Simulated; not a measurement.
**C₄H₁₀O: geometry at several levels**

Wanted for C₄H₁₀O: geometry at several levels.

Program: an electronic-structure code. Level of theory: the levels named in each step. These are calculated values, not measurements.

**Measured values to compare with.**

The dipole moments of two conformers of the free n-butanol molecule, TGt and GTg′, have been measured through the Stark effect by Fourier-transform microwave spectroscopy in supersonic expansions, with argon as the carrier gas for TGt and neon for GTg′ [1]. The values belong to the vibrational ground state, not to the equilibrium geometry. The total moment is 1.4032 ± 0.0011 D for TGt and 1.6532 ± 0.0016 D for GTg′ [1]. The difference of 0.2500 D is far larger than either uncertainty, so a calculation has to be compared conformer by conformer.

The components along the principal inertial axes, given as magnitudes, are as follows. For TGt, |μₐ| is 0.7137 ± 0.001 D, |μ_b| is 0.8989 ± 0.0008 D and |μ_c| is 0.8071 ± 0.0008 D [1]. For GTg′, |μₐ| is 1.0881 ± 0.0011 D, |μ_b| is 1.0304 ± 0.0012 D and |μ_c| is 0.6980 ± 0.0016 D [1]. The largest component thus lies along b in TGt and along a in GTg′.

For the formation enthalpy of the gas from the elements, a reference work gives the compiled values −246.02 kJ/mol at 0 K and −274.43 kJ/mol at 298 K [2]. They differ by 28.41 kJ/mol because the heat content of the elements between the two temperatures exceeds that of the molecule. The 0 K value is the closer one to a static calculation, but it still includes zero-point energy, which for the molecule alone amounts to roughly 3.7 eV. As compiled values, these two serve as a general check rather than a fine test.

Sources

[1] "Electric Dipole Moments from Stark Effect in Supersonic Expansion: n-Propanol, n-Butanol, and n-Butyl Cyanide" (2023, doi:10.3390/molecules28041692)
[2] a printed reference work, on gas-phase heats of formation of small molecules

Compared below:

NIST CCCBDB Release 22 (SRD 101), experimental dipoles reports, for the gas of C4H10O: dipole moment 1.66 D.

The results are compared with them further down.

### Step 1. The system as given

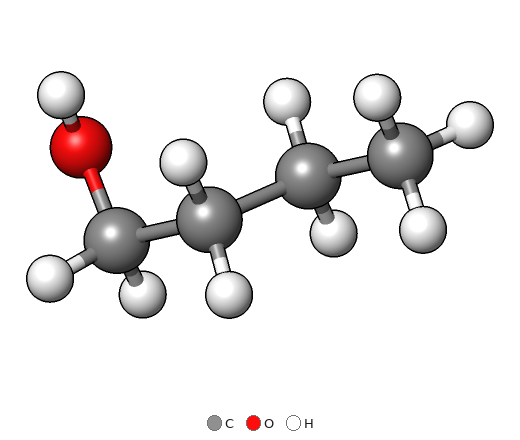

The starting structure, seen from a chosen angle (carbon grey, oxygen red, hydrogen white).

Structure file:

```xyz
15

C    -2.3738    0.5865   -0.0535
C    -1.0845   -0.1963    0.1605
C     0.0692    0.3773   -0.6594
C     1.3657   -0.4067   -0.4518
O     1.8226   -0.3818    0.8794
H    -3.1818    0.1600    0.5362
H    -2.2471    1.6268    0.2400
H    -2.6642    0.5621   -1.1021
H    -0.8127   -0.1817    1.2178
H    -1.2398   -1.2392   -0.1241
H    -0.1834    0.3532   -1.7213
H     0.2317    1.4228   -0.3788
H     2.1424   -0.0181   -1.1285
H     1.2065   -1.4627   -0.6820
H     1.9292    0.5372    1.1500
```

### Step 2. A rough first relaxation, PBE-D4/def2-SVP

This run stands in another session on the same molecule. It ended at:

```xyz
15

C    -2.3913    0.5967   -0.0351
C    -1.0953   -0.1957    0.1434
C     0.0781    0.3481   -0.6779
C     1.3933   -0.3988   -0.4385
O     1.8064   -0.3914    0.9184
H    -3.2168    0.1765    0.5750
H    -2.2617    1.6582    0.2659
H    -2.7257    0.5957   -1.0945
H    -0.7930   -0.2108    1.2125
H    -1.2628   -1.2615   -0.1318
H    -0.1613    0.3154   -1.7652
H     0.2293    1.4289   -0.4409
H     2.1846    0.0075   -1.1178
H     1.2676   -1.4707   -0.7075
H     1.9285    0.5413    1.1764
```

### Step 3. Relaxation, HF/STO-3G

File input.yaml:

```yaml
crystal:
  periodic: [false, false, false]
  atoms:
    - { symbol: C, position_ang: [-2.39127421, 0.59672027, -0.03513581] }
    - { symbol: C, position_ang: [-1.09532031, -0.19567506, 0.14342283] }
    - { symbol: C, position_ang: [0.07806676, 0.34806627, -0.67790751] }
    - { symbol: C, position_ang: [1.39334727, -0.39884501, -0.4385178] }
    - { symbol: O, position_ang: [1.80638238, -0.39143231, 0.918411] }
    - { symbol: H, position_ang: [-3.2167975, 0.17652965, 0.57502851] }
    - { symbol: H, position_ang: [-2.26170051, 1.65818775, 0.26589153] }
    - { symbol: H, position_ang: [-2.7257269, 0.59568777, -1.09451248] }
    - { symbol: H, position_ang: [-0.79296624, -0.21075624, 1.21249643] }
    - { symbol: H, position_ang: [-1.26284145, -1.26148348, -0.13181991] }
    - { symbol: H, position_ang: [-0.16125311, 0.31537959, -1.76520037] }
    - { symbol: H, position_ang: [0.22925941, 1.42890031, -0.44090415] }
    - { symbol: H, position_ang: [2.18461566, 0.00746934, -1.11780975] }
    - { symbol: H, position_ang: [1.26756339, -1.47065708, -0.70749069] }
    - { symbol: H, position_ang: [1.92851536, 0.54133822, 1.17641817] }
basis:
  gaussian: { orbitals: STO-3G }
hamiltonian:
  xc: hf
relax:
  f_tol: 0.004
  max_steps: 150
```

Started as:

```
$ dft run input.yaml --threads 4 --pin off --max-ram 10240MiB --backend cpu --events-out ev --progress --plain --runs-dir out
```

Log:

```text
Warning: RAYON_NUM_THREADS=4 ignored (pool sized by the plan → 4); use --threads N
The last accepted step is kept in <dir> (removed where the run ends without a failure and the disk answers)
Engine: dft, aarch64-unknown-linux-gnu
Functional definition: HF
  exchange = exact_x
  correlation = 0
539 factors; integrals over basis functions are off by at most 1.4e-5 eV
mean field evaluation 1: about -6237.0402 eV, gradient 2.3e1 eV
mean field evaluation 2: about -6237.3008 eV, gradient 2.3e1 eV
mean field evaluation 4: about -6239.2310 eV, gradient 1.4e0 eV
mean field evaluation 8: about -6239.2379 eV, gradient 9.1e-6 eV
mean field -6239.23794044 eV, -229.2877652037 hartree, gradient 4.4e-5 eV, S^2 0.000000; 0 other end points of the search recorded, 0 dependent functions left out
the calculation of the forces begins
reference -6239.23794044 eV, -229.2877652037 hartree; 21, 21 occupied and 14, 14 virtual orbitals, 539 factors
relax step   1: F+E_penalty+E_count = -6239.23794044 eV  Δ(F+E_penalty+E_count) = +0.000e0 eV  max|allowed force component| = 2.005e0 eV/Å  Δτ_max = 0.0000 Å  (27 SCF iters, accepted)
these checks for a lower state are left out or cut short: starts, cluster_reference, orbital_swaps, neighbouring_geometries, increment
539 factors; integrals over basis functions are off by at most 1.3e-5 eV
mean field evaluation 16: about -6239.3915 eV, gradient 2.3e-5 eV
mean field -6239.39146462 eV, -229.2934071134 hartree, gradient 2.3e-5 eV, S^2 0.000000; 0 other end points of the search recorded, 0 dependent functions left out
the calculation of the forces begins
reference -6239.39146462 eV, -229.2934071134 hartree; 21, 21 occupied and 14, 14 virtual orbitals, 539 factors
relax step   2: F+E_penalty+E_count = -6239.39146462 eV  Δ(F+E_penalty+E_count) = -1.535e-1 eV  max|allowed force component| = 3.737e-1 eV/Å  Δτ_max = 0.0400 Å  (22 SCF iters, accepted)
these checks for a lower state are left out or cut short: starts, cluster_reference, orbital_swaps, neighbouring_geometries, increment
539 factors; integrals over basis functions are off by at most 1.3e-5 eV
mean field -6239.39417751 eV, -229.2935068101 hartree, gradient 2.2e-5 eV, S^2 0.000000; 0 other end points of the search recorded, 0 dependent functions left out
the calculation of the forces begins
reference -6239.39417751 eV, -229.2935068101 hartree; 21, 21 occupied and 14, 14 virtual orbitals, 539 factors
relax step   3: F+E_penalty+E_count = -6239.39417751 eV  Δ(F+E_penalty+E_count) = -2.713e-3 eV  max|allowed force component| = 1.337e-1 eV/Å  Δτ_max = 0.0212 Å  (23 SCF iters, accepted)
these checks for a lower state are left out or cut short: starts, cluster_reference, orbital_swaps, neighbouring_geometries, increment
539 factors; integrals over basis functions are off by at most 1.3e-5 eV
mean field -6239.39571857 eV, -229.2935634432 hartree, gradient 2.2e-5 eV, S^2 0.000000; 0 other end points of the search recorded, 0 dependent functions left out
the calculation of the forces begins
reference -6239.39571857 eV, -229.2935634432 hartree; 21, 21 occupied and 14, 14 virtual orbitals, 539 factors
relax step   4: F+E_penalty+E_count = -6239.39571857 eV  Δ(F+E_penalty+E_count) = -1.541e-3 eV  max|allowed force component| = 1.590e-2 eV/Å  Δτ_max = 0.0071 Å  (24 SCF iters, accepted)
these checks for a lower state are left out or cut short: starts, cluster_reference, orbital_swaps, neighbouring_geometries, increment
539 factors; integrals over basis functions are off by at most 1.3e-5 eV
mean field evaluation 32: about -6239.1363 eV, gradient 3.9e-4 eV
mean field -6239.39577594 eV, -229.2935655515 hartree, gradient 2.2e-5 eV, S^2 0.000000; 0 other end points of the search recorded, 0 dependent functions left out
the calculation of the forces begins
reference -6239.39577594 eV, -229.2935655515 hartree; 21, 21 occupied and 14, 14 virtual orbitals, 539 factors
relax step   5: F+E_penalty+E_count = -6239.39577594 eV  Δ(F+E_penalty+E_count) = -5.737e-5 eV  max|allowed force component| = 7.409e-3 eV/Å  Δτ_max = 0.0050 Å  (24 SCF iters, accepted)
these checks for a lower state are left out or cut short: starts, cluster_reference, orbital_swaps, neighbouring_geometries, increment
539 factors; integrals over basis functions are off by at most 1.3e-5 eV
mean field -6239.39580386 eV, -229.2935665774 hartree, gradient 2.2e-5 eV, S^2 0.000000; 0 other end points of the search recorded, 0 dependent functions left out
the calculation of the forces begins
reference -6239.39580386 eV, -229.2935665774 hartree; 21, 21 occupied and 14, 14 virtual orbitals, 539 factors
relax step   6: F+E_penalty+E_count = -6239.39580386 eV  Δ(F+E_penalty+E_count) = -2.792e-5 eV  max|allowed force component| = 3.808e-3 eV/Å  Δτ_max = 0.0080 Å  (23 SCF iters, accepted)
539 factors; integrals over basis functions are off by at most 1.3e-5 eV
mean field -6239.39580386 eV, -229.2935665774 hartree, gradient 2.2e-5 eV, S^2 0.000000; 1 other end points of the search recorded, 0 dependent functions left out
the calculation of the forces begins
reference -6239.39580386 eV, -229.2935665774 hartree; 21, 21 occupied and 14, 14 virtual orbitals, 539 factors
Total energy: -6239.39580386 eV, -229.2935665774 hartree
Atom 0 at    -2.399441     0.600252    -0.041448 Å, force    -0.000478     0.000032    -0.000418 eV/Å
Atom 1 at    -1.099905    -0.205888     0.148484 Å, force    -0.001972    -0.000398     0.000423 eV/Å
Atom 2 at     0.073328     0.364583    -0.676884 Å, force     0.000870     0.000235    -0.000785 eV/Å
Atom 3 at     1.395390    -0.410832    -0.437030 Å, force     0.002157    -0.000541     0.001181 eV/Å
Atom 4 at     1.823337    -0.393066     0.931856 Å, force    -0.001659     0.003808    -0.003377 eV/Å
Atom 5 at    -3.203526     0.171460     0.549295 Å, force     0.001156     0.000685    -0.001156 eV/Å
Atom 6 at    -2.261943     1.631670     0.269750 Å, force    -0.000596    -0.001816    -0.000493 eV/Å
Atom 7 at    -2.705044     0.598545    -1.083687 Å, force     0.000217     0.000284     0.001834 eV/Å
Atom 8 at    -0.824088    -0.210236     1.201265 Å, force    -0.000147     0.000081    -0.001618 eV/Å
Atom 9 at    -1.270755    -1.240672    -0.142354 Å, force     0.000486     0.001672     0.000476 eV/Å
Atom 10 at    -0.165514     0.322008    -1.737666 Å, force     0.000431     0.000475     0.002151 eV/Å
Atom 11 at     0.222841     1.412852    -0.421738 Å, force    -0.000407    -0.001923     0.000274 eV/Å
Atom 12 at     2.172494    -0.007533    -1.098556 Å, force    -0.001200    -0.001134    -0.000876 eV/Å
Atom 13 at     1.252775    -1.462057    -0.702543 Å, force     0.000001     0.000656     0.000543 eV/Å
Atom 14 at     1.969922     0.568343     1.123627 Å, force     0.001141    -0.002118     0.001840 eV/Å
Dipole moment:    -0.056064     0.244129    -0.179078 e Å
```

Run time: 1.7 s. Hardware: 4 threads of Arm Neoverse V2, shared host; peak memory 0.092 GiB.

Step by step:

| step | energy from step 1 (eV) | largest force component (eV/Å) |
| --- | --- | --- |
| 1 | 0.0000 | 2.0048 |
| 2 | -0.1535 | 0.3737 |
| 3 | -0.1562 | 0.1337 |
| 4 | -0.1578 | 0.0159 |
| 5 | -0.1578 | 0.0074 |
| 6 | -0.1579 | 0.0038 |

Step 1 is the start.

Before: Bond lengths: C1–C2 1.529 Å, C2–C3 1.532 Å, C3–C4 1.531 Å, C4–O5 1.418 Å, C1–H6 1.109 Å, C1–H7 1.111 Å, C1–H8 1.111 Å, C2–H9 1.111 Å, C2–H10 1.113 Å, C3–H11 1.114 Å, C3–H12 1.117 Å, C4–H13 1.119 Å, C4–H14 1.112 Å, O5–H15 0.975 Å. Angles (14 of 25 angles, heavy atoms first): C1–C2–C3 113.7°, C2–C3–C4 113.6°, C3–C4–O5 113.4°, C1–C2–H9 110.5°, C1–C2–H10 109.9°, C3–C2–H9 108.2°, C3–C2–H10 108.8°, C2–C1–H6 111.7°, C2–C1–H7 111.4°, C2–C1–H8 111.5°, C2–C3–H11 110.4°, C2–C3–H12 109.5°, C4–C3–H11 108.8°, C4–C3–H12 108.8°.

After: Bond lengths: C1–C2 1.541 Å, C2–C3 1.544 Å, C3–C4 1.551 Å, C4–O5 1.434 Å, C1–H6 1.086 Å, C1–H7 1.086 Å, C1–H8 1.086 Å, C2–H9 1.088 Å, C2–H10 1.088 Å, C3–H11 1.088 Å, C3–H12 1.089 Å, C4–H13 1.097 Å, C4–H14 1.094 Å, O5–H15 0.991 Å. Angles (14 of 25 angles, heavy atoms first): C1–C2–C3 112.4°, C2–C3–C4 112.4°, C3–C4–O5 113.3°, C1–C2–H9 109.6°, C1–C2–H10 109.4°, C3–C2–H9 109.0°, C3–C2–H10 109.1°, C2–C1–H6 110.5°, C2–C1–H7 110.8°, C2–C1–H8 110.8°, C2–C3–H11 109.9°, C2–C3–H12 109.6°, C4–C3–H11 108.6°, C4–C3–H12 109.1°.

### Step 4. Relaxation, HF/6-31G*

input.yaml, as its differences from that of step 3:

```diff
@@ -19,3 +19,3 @@
 basis:
-  gaussian: { orbitals: STO-3G }
+  gaussian: { orbitals: "6-31G*" }
 hamiltonian:
```

Started as:

```
$ dft run input.yaml --threads 4 --pin off --max-ram 10240MiB --backend cpu --events-out ev --progress --plain --runs-dir out
```

Log:

```text
Warning: RAYON_NUM_THREADS=4 ignored (pool sized by the plan → 4); use --threads N
[... 5 set-up lines as earlier in the session ...]
1143 factors; integrals over basis functions are off by at most 4.2e-4 eV
mean field evaluation 1: about -6313.6847 eV, gradient 3.5e1 eV
mean field evaluation 2: about -6313.7709 eV, gradient 3.5e1 eV
mean field evaluation 4: about -6316.8037 eV, gradient 4.1e0 eV
mean field evaluation 8: about -6316.8479 eV, gradient 9.3e-5 eV
mean field -6316.84787436 eV, -232.1398776694 hartree, gradient 9.2e-6 eV, S^2 0.000000; 0 other end points of the search recorded, 0 dependent functions left out
the calculation of the forces begins
reference -6316.84787436 eV, -232.1398776694 hartree; 21, 21 occupied and 74, 74 virtual orbitals, 1143 factors
relax step   1: F+E_penalty+E_count = -6316.84787436 eV  Δ(F+E_penalty+E_count) = +0.000e0 eV  max|allowed force component| = 1.635e0 eV/Å  Δτ_max = 0.0000 Å  (32 SCF iters, accepted)
these checks for a lower state are left out or cut short: starts, cluster_reference, orbital_swaps, neighbouring_geometries, increment
1143 factors; integrals over basis functions are off by at most 3.9e-4 eV
mean field evaluation 16: about -6316.9837 eV, gradient 5.8e-4 eV
mean field -6316.98366359 eV, -232.1448678317 hartree, gradient 1.5e-5 eV, S^2 0.000000; 0 other end points of the search recorded, 0 dependent functions left out
the calculation of the forces begins
reference -6316.98366359 eV, -232.1448678317 hartree; 21, 21 occupied and 74, 74 virtual orbitals, 1143 factors
relax step   2: F+E_penalty+E_count = -6316.98366359 eV  Δ(F+E_penalty+E_count) = -1.358e-1 eV  max|allowed force component| = 3.788e-1 eV/Å  Δτ_max = 0.0438 Å  (31 SCF iters, accepted)
these checks for a lower state are left out or cut short: starts, cluster_reference, orbital_swaps, neighbouring_geometries, increment
1143 factors; integrals over basis functions are off by at most 3.8e-4 eV
mean field -6316.99272983 eV, -232.1452010099 hartree, gradient 1.5e-5 eV, S^2 0.000000; 0 other end points of the search recorded, 0 dependent functions left out
the calculation of the forces begins
reference -6316.99272983 eV, -232.1452010099 hartree; 21, 21 occupied and 74, 74 virtual orbitals, 1143 factors
relax step   3: F+E_penalty+E_count = -6316.99272983 eV  Δ(F+E_penalty+E_count) = -9.066e-3 eV  max|allowed force component| = 7.754e-2 eV/Å  Δτ_max = 0.0291 Å  (32 SCF iters, accepted)
these checks for a lower state are left out or cut short: starts, cluster_reference, orbital_swaps, neighbouring_geometries, increment
1143 factors; integrals over basis functions are off by at most 3.8e-4 eV
mean field -6316.99341484 eV, -232.1452261833 hartree, gradient 1.2e-5 eV, S^2 0.000000; 0 other end points of the search recorded, 0 dependent functions left out
the calculation of the forces begins
reference -6316.99341484 eV, -232.1452261833 hartree; 21, 21 occupied and 74, 74 virtual orbitals, 1143 factors
relax step   4: F+E_penalty+E_count = -6316.99341484 eV  Δ(F+E_penalty+E_count) = -6.850e-4 eV  max|allowed force component| = 2.312e-2 eV/Å  Δτ_max = 0.0107 Å  (25 SCF iters, accepted)
these checks for a lower state are left out or cut short: starts, cluster_reference, orbital_swaps, neighbouring_geometries, increment
1143 factors; integrals over basis functions are off by at most 3.8e-4 eV
mean field evaluation 32: about -6316.8985 eV, gradient 1.1e0 eV
mean field -6316.99373613 eV, -232.1452379905 hartree, gradient 1.5e-5 eV, S^2 0.000000; 0 other end points of the search recorded, 0 dependent functions left out
the calculation of the forces begins
reference -6316.99373613 eV, -232.1452379905 hartree; 21, 21 occupied and 74, 74 virtual orbitals, 1143 factors
relax step   5: F+E_penalty+E_count = -6316.99373613 eV  Δ(F+E_penalty+E_count) = -3.213e-4 eV  max|allowed force component| = 1.513e-2 eV/Å  Δτ_max = 0.0303 Å  (32 SCF iters, accepted)
these checks for a lower state are left out or cut short: starts, cluster_reference, orbital_swaps, neighbouring_geometries, increment
1143 factors; integrals over basis functions are off by at most 3.8e-4 eV
mean field -6316.99378653 eV, -232.1452398429 hartree, gradient 1.1e-5 eV, S^2 0.000000; 0 other end points of the search recorded, 0 dependent functions left out
the calculation of the forces begins
reference -6316.99378653 eV, -232.1452398429 hartree; 21, 21 occupied and 74, 74 virtual orbitals, 1143 factors
relax step   6: F+E_penalty+E_count = -6316.99378653 eV  Δ(F+E_penalty+E_count) = -5.041e-5 eV  max|allowed force component| = 7.453e-3 eV/Å  Δτ_max = 0.0077 Å  (25 SCF iters, accepted)
these checks for a lower state are left out or cut short: starts, cluster_reference, orbital_swaps, neighbouring_geometries, increment
1143 factors; integrals over basis functions are off by at most 3.8e-4 eV
mean field -6316.99379349 eV, -232.1452400984 hartree, gradient 2.1e-5 eV, S^2 0.000000; 0 other end points of the search recorded, 0 dependent functions left out
the calculation of the forces begins
reference -6316.99379349 eV, -232.1452400984 hartree; 21, 21 occupied and 74, 74 virtual orbitals, 1143 factors
relax step   7: F+E_penalty+E_count = -6316.99379349 eV  Δ(F+E_penalty+E_count) = -6.953e-6 eV  max|allowed force component| = 1.027e-3 eV/Å  Δτ_max = 0.0028 Å  (23 SCF iters, accepted)
1143 factors; integrals over basis functions are off by at most 3.8e-4 eV
mean field -6316.99379349 eV, -232.1452400984 hartree, gradient 2.1e-5 eV, S^2 0.000000; 1 other end points of the search recorded, 0 dependent functions left out
the calculation of the forces begins
reference -6316.99379349 eV, -232.1452400984 hartree; 21, 21 occupied and 74, 74 virtual orbitals, 1143 factors
Total energy: -6316.99379349 eV, -232.1452400984 hartree
Atom 0 at    -2.392422     0.590481    -0.052924 Å, force    -0.000113    -0.000496    -0.000623 eV/Å
Atom 1 at    -1.099693    -0.197691     0.154259 Å, force    -0.000192     0.000161     0.000345 eV/Å
Atom 2 at     0.071514     0.359738    -0.655758 Å, force     0.000472    -0.000024     0.000109 eV/Å
Atom 3 at     1.376456    -0.398997    -0.441473 Å, force    -0.001027    -0.000139    -0.000777 eV/Å
Atom 4 at     1.817735    -0.369275     0.891910 Å, force     0.000243     0.000078     0.000424 eV/Å
Atom 5 at    -3.205960     0.169404     0.529511 Å, force    -0.000047     0.000176     0.000417 eV/Å
Atom 6 at    -2.273049     1.627446     0.249090 Å, force    -0.000345     0.000194     0.000134 eV/Å
Atom 7 at    -2.695563     0.584671    -1.096362 Å, force     0.000352    -0.000137    -0.000032 eV/Å
Atom 8 at    -0.836119    -0.201838     1.206610 Å, force    -0.000079    -0.000087    -0.000352 eV/Å
Atom 9 at    -1.261267    -1.236922    -0.124512 Å, force    -0.000065     0.000010     0.000028 eV/Å
Atom 10 at    -0.169040     0.336207    -1.717373 Å, force    -0.000138     0.000037    -0.000025 eV/Å
Atom 11 at     0.224678     1.409397    -0.402852 Å, force     0.000504    -0.000280     0.000132 eV/Å
Atom 12 at     2.146410    -0.008843    -1.104856 Å, force     0.000289     0.000311     0.000177 eV/Å
Atom 13 at     1.243483    -1.446285    -0.683331 Å, force    -0.000172     0.000139     0.000101 eV/Å
Atom 14 at     2.032708     0.521938     1.130431 Å, force     0.000318     0.000057    -0.000059 eV/Å
Dipole moment:    -0.039057     0.291264    -0.202995 e Å
```

Wall time 4.3 s (4 threads of Arm Neoverse V2, shared host); peak memory 0.18 GiB.

Relaxation path:

```csv
step,E - E(step 1) (eV),largest force component (eV/Å)
1,0.0000,1.6348
2,-0.1358,0.3788
3,-0.1449,0.0775
4,-0.1455,0.0231
5,-0.1459,0.0151
6,-0.1459,0.0075
7,-0.1459,0.0010
```

Step 1 is the start.

Before: Bond lengths: C1–C2 1.529 Å, C2–C3 1.532 Å, C3–C4 1.531 Å, C4–O5 1.418 Å, C1–H6 1.109 Å, C1–H7 1.111 Å, C1–H8 1.111 Å, C2–H9 1.111 Å, C2–H10 1.113 Å, C3–H11 1.114 Å, C3–H12 1.117 Å, C4–H13 1.119 Å, C4–H14 1.112 Å, O5–H15 0.975 Å. Angles (14 of 25 angles, heavy atoms first): C1–C2–C3 113.7°, C2–C3–C4 113.6°, C3–C4–O5 113.4°, C1–C2–H9 110.5°, C1–C2–H10 109.9°, C3–C2–H9 108.2°, C3–C2–H10 108.8°, C2–C1–H6 111.7°, C2–C1–H7 111.4°, C2–C1–H8 111.5°, C2–C3–H11 110.4°, C2–C3–H12 109.5°, C4–C3–H11 108.8°, C4–C3–H12 108.8°.

After: Bond lengths: C1–C2 1.528 Å, C2–C3 1.529 Å, C3–C4 1.525 Å, C4–O5 1.405 Å, C1–H6 1.086 Å, C1–H7 1.087 Å, C1–H8 1.087 Å, C2–H9 1.085 Å, C2–H10 1.088 Å, C3–H11 1.089 Å, C3–H12 1.091 Å, C4–H13 1.089 Å, C4–H14 1.083 Å, O5–H15 0.947 Å. Angles (14 of 25 angles, heavy atoms first): C1–C2–C3 112.8°, C2–C3–C4 113.6°, C3–C4–O5 113.1°, C1–C2–H9 109.8°, C1–C2–H10 109.4°, C3–C2–H9 109.2°, C3–C2–H10 109.0°, C2–C1–H6 111.2°, C2–C1–H7 111.2°, C2–C1–H8 111.3°, C2–C3–H11 109.8°, C2–C3–H12 109.6°, C4–C3–H11 108.4°, C4–C3–H12 109.0°.

(Part 1 of 2 ends here.)
